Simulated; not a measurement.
# One shape, several levels: CN (SMILES [C]#N)

Wanted: a comparison of 6 runs (U-wB97X/6-31G, UB3LYP/6-31G, RPA@PBE/3-21G, UBCCD(T)/6-31G, UCCSD/6-31G, UCCSD(T)/3-21G) of CN. 

The calculation is run with an electronic-structure code.

77 further runs of the same task are left out: 77 set aside as unsound or not needed.

**What is known from experiment.**

**Q: What is the bond length?**
A: Reference works give 1.1718 Å for the gas-phase molecule in its ²Σ ground state [1, 2]. This is the equilibrium separation, derived from molecular spectroscopy [1].

**Q: Where does the C–N stretch lie?**
A: The compiled harmonic wavenumber of gaseous ¹²C¹⁴N is 2068.705 cm⁻¹ [1], the value to set beside a harmonic calculation. Anharmonicity lowers the observed fundamental by roughly 26 cm⁻¹. A gas-phase fundamental of 2046.16 cm⁻¹, quoted from earlier work [4], lies only 22.5 cm⁻¹ below the harmonic value and so appears about 4 cm⁻¹ too high. In solid argon, infrared spectra place the band at 2044.4 cm⁻¹ [3, 4], and that of ¹³CN at 2002.2 cm⁻¹ [4]. These are fundamentals of the trapped radical, which the matrix may shift slightly from the gas.

**Q: What is known of electronic excitation, ionisation and electron attachment?**
A: Laser-induced fluorescence in acetonitrile or methane/nitrogen plasmas excites the B ²Σ⁺ ← X ²Σ⁺ transition at 387 nm [7]; this is a pump wavelength, not a measured absorption maximum. The compiled first ionisation energy is 14 eV [11], a rounded value. For the electron affinity, reference works give 3.82 eV [5] and 3.862 eV [6]; the second agrees with the accepted value, while the first is older and slightly low.

**Q: How strong is the bond, and what is the enthalpy of formation?**
A: The compiled dissociation energy D₀ is 755.6 kJ/mol [10], roughly 10 kJ/mol above the value now accepted. Compiled enthalpies of formation of the gas are 423 ± 4 kJ/mol [8] and, at 0 K, 456 ± 12 kJ/mol [9]. Both are old values, lying on either side of the roughly 440 kJ/mol now accepted, and the difference between them is far too large to come from temperature. None of these three energies is suited to a fine test.

Sources

[1] a printed reference work, on spectroscopic constants of diatomic molecules
[2] a printed reference work, on bond properties of heteronuclear diatomic molecules
[3] "Cyanides, Isocyanides, and Hydrides of Zn, Cd and Hg from Metal Atom and HCN Reactions: Matrix Infrared Spectra and Electronic Structure Calculations" (2021, doi:10.1002/cphc.202100011)
[4] "(Noble Gas) n ‐NC+ Molecular Ions in Noble Gas Matrices: Matrix Infrared Spectra and Electronic Structure Calculations" (2021, doi:10.1002/chem.202103142)
[5] a printed reference work, on molecular dipole moments, polarizabilities and electron affinities
[6] a printed reference work, on electron affinities and ionization of atoms and molecules
[7] a printed reference work, on laser-induced fluorescence detection of plasma species
[8] a printed reference work, on thermochemical and electrochemical data tables
[9] a printed reference work, on standard thermodynamic properties of substances
[10] a printed reference work, on spatial-energy parameters and molecular dissociation energies
[11] a printed reference work, on molecular orbital description of homonuclear diatomic molecules

This is context; the session makes no direct comparison.

### Step 1. Starting point

CN: 2 atoms, total charge 0, spin state doublet. SMILES: `[C]#N`. The N2–C1 distance was set to 2.900 Å, away from the relaxed value.

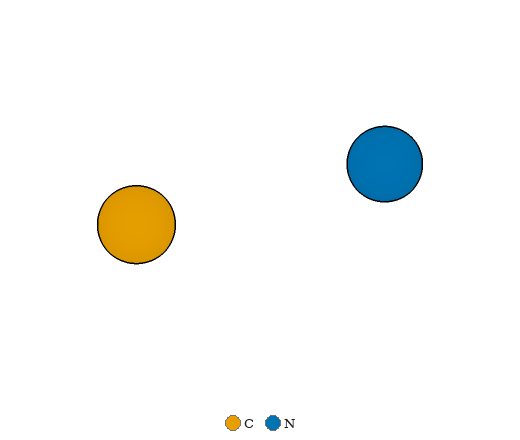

The structure, seen from a chosen angle (carbon amber, nitrogen blue).

### Step 2. A single-point energy at U-wB97X/6-31G (run 1)

The input, run.yaml:

```yaml
crystal:
  periodic: [false, false, false]
  atoms:
    - symbol: C
      position_ang: [1.982382, -0.641594, 1.020791]
    - symbol: "N"
      position_ang: [-0.495600, 0.160400, -0.255200]
basis:
  gaussian:
    orbitals: 6-31G
accuracy: high
hamiltonian:
  xc: {name: wB97X}
magnetization:
  spin_polarized: true
  initial_magnetization: 1
```

Started as:

```
$ dft run run.yaml --threads 1 --pin off --max-ram 2610MiB --events-out events.jsonl --progress --plain --runs-dir runs
```

Standard output:

```text
Warning: RAYON_NUM_THREADS=1 ignored (pool sized by the plan → 1); use --threads N
Functional definition: wB97X
  name "wB97X"
  parameter omega = 0.3/bohr
  parameter cx = 0.157706
  parameter cx1 = 0.726479
  parameter cx2 = 1.04760
  parameter cx3 = -5.70635
  parameter cx4 = 13.2794
  parameter css1 = -4.33879
  parameter css2 = 18.2308
  parameter css3 = -31.7430
  parameter css4 = 17.2901
  parameter cos1 = 2.37031
  parameter cos2 = -11.3995
  parameter cos3 = 6.58405
  parameter cos4 = -3.78132
  exchange = spin_sum(e_x_unif_sr(omega)*poly(b97_u_x, 1 - cx, cx1, cx2, cx3, cx4)) + cx*exact_x_sr(omega)
      + exact_x_lr(omega)
  correlation = spin_sum(e_c_pw_same_spin*poly(b97_u_same, 1, css1, css2, css3, css4))
      + integral(e_c_pw_opposite_spin*poly(b97_u_opposite, 1, cos1, cos2, cos3, cos4))
409 factors; integrals over basis functions are off by at most 2.7e-9 eV
148 factors; integrals over basis functions are off by at most 1.4e-9 eV
mean field evaluation 1: about -2480.1012 eV, gradient 4.9e1 eV
mean field evaluation 2: about -2269.8656 eV, gradient 1.2e2 eV
mean field evaluation 4: about -2456.7216 eV, gradient 8.5e1 eV
mean field evaluation 8: about -2513.5027 eV, gradient 6.8e0 eV
mean field evaluation 16: about -2514.5997 eV, gradient 1.4e-8 eV
mean field evaluation 32: about -2514.5997 eV, gradient 1.1e-7 eV
mean field -2514.59973835 eV, -92.4098359273 hartree, gradient 3.5e-8 eV, S^2 2.687384; 2 other end points of the search recorded, 0 dependent functions left out
reference -2514.59973787 eV, -92.4098359098 hartree; 7, 6 occupied and 11, 12 virtual orbitals, 409 factors
Total energy: -2514.59973787 eV, -92.4098359098 hartree
```

Wall time 4.8 s (1 thread of Intel Xeon Platinum 8375C at 2.90GHz (Ice Lake), shared host); peak memory 0.22 GiB.

### Step 3. The energy at UB3LYP/6-31G (run 2)

The input, molecule.yaml:

```yaml
crystal:
  periodic: [false, false, false]
  atoms:
    - {symbol: C, position_ang: [1.982382, -0.641594, 1.020791]}
    - {symbol: N, position_ang: [-0.495600, 0.160400, -0.255200]}
basis:
  gaussian:
    orbitals: 6-31G
magnetization:
  spin_polarized: true
  initial_magnetization: 1
hamiltonian:
  xc: {name: B3LYP}
accuracy: high
```

Started as:

```
$ dft run molecule.yaml --threads 1 --pin off --max-ram 2610MiB --events-out events.jsonl --progress --plain --runs-dir runs
```

Standard output:

```text
Warning: RAYON_NUM_THREADS=1 ignored (pool sized by the plan → 1); use --threads N
Functional definition: B3LYP
  name "B3LYP"
  parameter a0 = 0.2
  parameter ax = 0.72
  parameter ac = 0.81
  exchange = (1 - a0 - ax)*slater_x + ax*b88_x + a0*exact_x
  correlation = (1 - ac)*vwn_rpa_c + ac*lyp_c
409 factors; integrals over basis functions are off by at most 2.7e-9 eV
mean field evaluation 1: about -2479.2121 eV, gradient 5.3e1 eV
mean field evaluation 2: about -2245.9110 eV, gradient 1.4e2 eV
mean field evaluation 4: about -2406.2151 eV, gradient 7.5e1 eV
mean field evaluation 8: about -2514.5059 eV, gradient 7.0e0 eV
mean field evaluation 16: about -2515.2077 eV, gradient 3.0e-8 eV
mean field evaluation 32: about -2515.1630 eV, gradient 6.1e-1 eV
mean field -2515.20766993 eV, -92.4321770010 hartree, gradient 4.8e-8 eV, S^2 2.638031; 2 other end points of the search recorded, 0 dependent functions left out
reference -2515.20769296 eV, -92.4321778472 hartree; 7, 6 occupied and 11, 12 virtual orbitals, 409 factors
Total energy: -2515.20769296 eV, -92.4321778472 hartree
```

Run time: 1 s. Hardware: 1 thread of Intel Xeon Platinum 8375C at 2.90GHz (Ice Lake), shared host; peak memory 0.11 GiB.

Runs 3 to 4 aren't shown in full; the table further down has their settings and results.

### Step 4. The energy at UCCSD/6-31G (run 5)

The input, job.yaml:

```yaml
crystal:
  periodic: [false, false, false]
  atoms:
    - {symbol: C, position_ang: [1.982382, -0.641594, 1.020791]}
    - {symbol: "N", position_ang: [-0.495600, 0.160400, -0.255200]}
basis:
  gaussian: {orbitals: 6-31G}
magnetization: {spin_polarized: true, initial_magnetization: 1}
correlation: {method: ccsd, frozen_orbitals: {C: 1, "N": 1}}
accuracy: high
scf: {omitted_lower_state_checks: [cluster_reference, increment]}
```

Started as:

```
$ dft run job.yaml --threads 1 --pin off --max-ram 2610MiB --events-out events.jsonl --progress --plain --runs-dir runs
```

Standard output:

```text
Warning: RAYON_NUM_THREADS=1 ignored (pool sized by the plan → 1); use --threads N
[... 18 lines left out ...]
2 core orbitals not correlated: weight in the atoms' cores, before any rotation towards them, 1.000 or more for the frozen orbitals, at most 0.000 for the correlated occupied ones
[... 48 lines left out ...]
Total energy: -2507.09765811 eV, -92.1341395638 hartree
Checks for a lower state left out: cluster_reference, increment
```

It took 0.73 s on 1 thread of Intel Xeon Platinum 8375C at 2.90GHz (Ice Lake), shared host.

### Step 5. A single-point energy at UCCSD(T)/3-21G (run 6)

The input, in.yaml:

```yaml
crystal:
  periodic: [false, false, false]
  atoms:
    - {symbol: C, position_ang: [1.982382, -0.641594, 1.020791]}
    - {symbol: N, position_ang: [-0.495600, 0.160400, -0.255200]}
basis:
  gaussian:
    orbitals: 3-21G.json
magnetization:
  spin_polarized: true
  initial_magnetization: 1
correlation:
  method: ccsd_t
  frozen_orbitals: {C: 1, "N": 1}
accuracy: high
scf:
  omitted_lower_state_checks: [cluster_reference, increment]
```

The basis set 3-21G is read from a file made from the Basis Set Exchange's data (not shown).

Started as:

```
$ dft run in.yaml --threads 1 --pin off --max-ram 2610MiB --events-out events.jsonl --progress --plain --runs-dir runs
```

Standard output:

```text
Warning: RAYON_NUM_THREADS=1 ignored (pool sized by the plan → 1); use --threads N
[... 17 lines left out ...]
2 core orbitals not correlated: weight in the atoms' cores, before any rotation towards them, 1.000 or more for the frozen orbitals, at most 0.000 for the correlated occupied ones
[... 48 lines left out ...]
Total energy: -2494.09420653 eV, -91.6562715320 hartree
Checks for a lower state left out: cluster_reference, increment
```

Run time: 0.65 s. Hardware: 1 thread of Intel Xeon Platinum 8375C at 2.90GHz (Ice Lake), shared host.

### Step 6. All runs side by side

| run | level | frozen core orbitals | energy (Eh) | ⟨S²⟩ | wall time |
| --- | --- | --- | --- | --- | --- |
| 1 | U-wB97X/6-31G | – | -92.409836 | 2.687 | 4.8 s |
| 2 | UB3LYP/6-31G | – | -92.432178 | 2.638 | 1 s |
| 3 | RPA@PBE/3-21G | 2 | -91.744129 | 2.569 | 3 s |
| 4 | UBCCD(T)/6-31G | 2 | -92.134712 | 2.755 | 0.97 s |
| 5 | UCCSD/6-31G | 2 | -92.134140 | 2.755 | 0.73 s |
| 6 | UCCSD(T)/3-21G | 2 | -91.656272 | 2.752 | 0.65 s |

### Step 7. Results

```
                                          quantity         value
                               run 6: total energy  -91.65627 Eh
run 6: correlation energy (2 core orbitals frozen)     -69.1 mEh
                             run 6: (T) correction     -0.38 mEh
          run 6: ⟨S²⟩ of the reference determinant         2.752
                              run 6: T1 diagnostic         0.004
```

Totals of different functionals can't be ranked against each other. Spin contamination of the reference: run 4 ⟨S²⟩ = 2.76, run 5 ⟨S²⟩ = 2.76, run 6 ⟨S²⟩ = 2.75, run 1 ⟨S²⟩ = 2.69, run 2 ⟨S²⟩ = 2.64, run 3 ⟨S²⟩ = 2.57. Where it is this large, the reference is a mixture of spin states, and values that rest on it are in doubt. All runs together took 11 s, the longest 4.8 s.
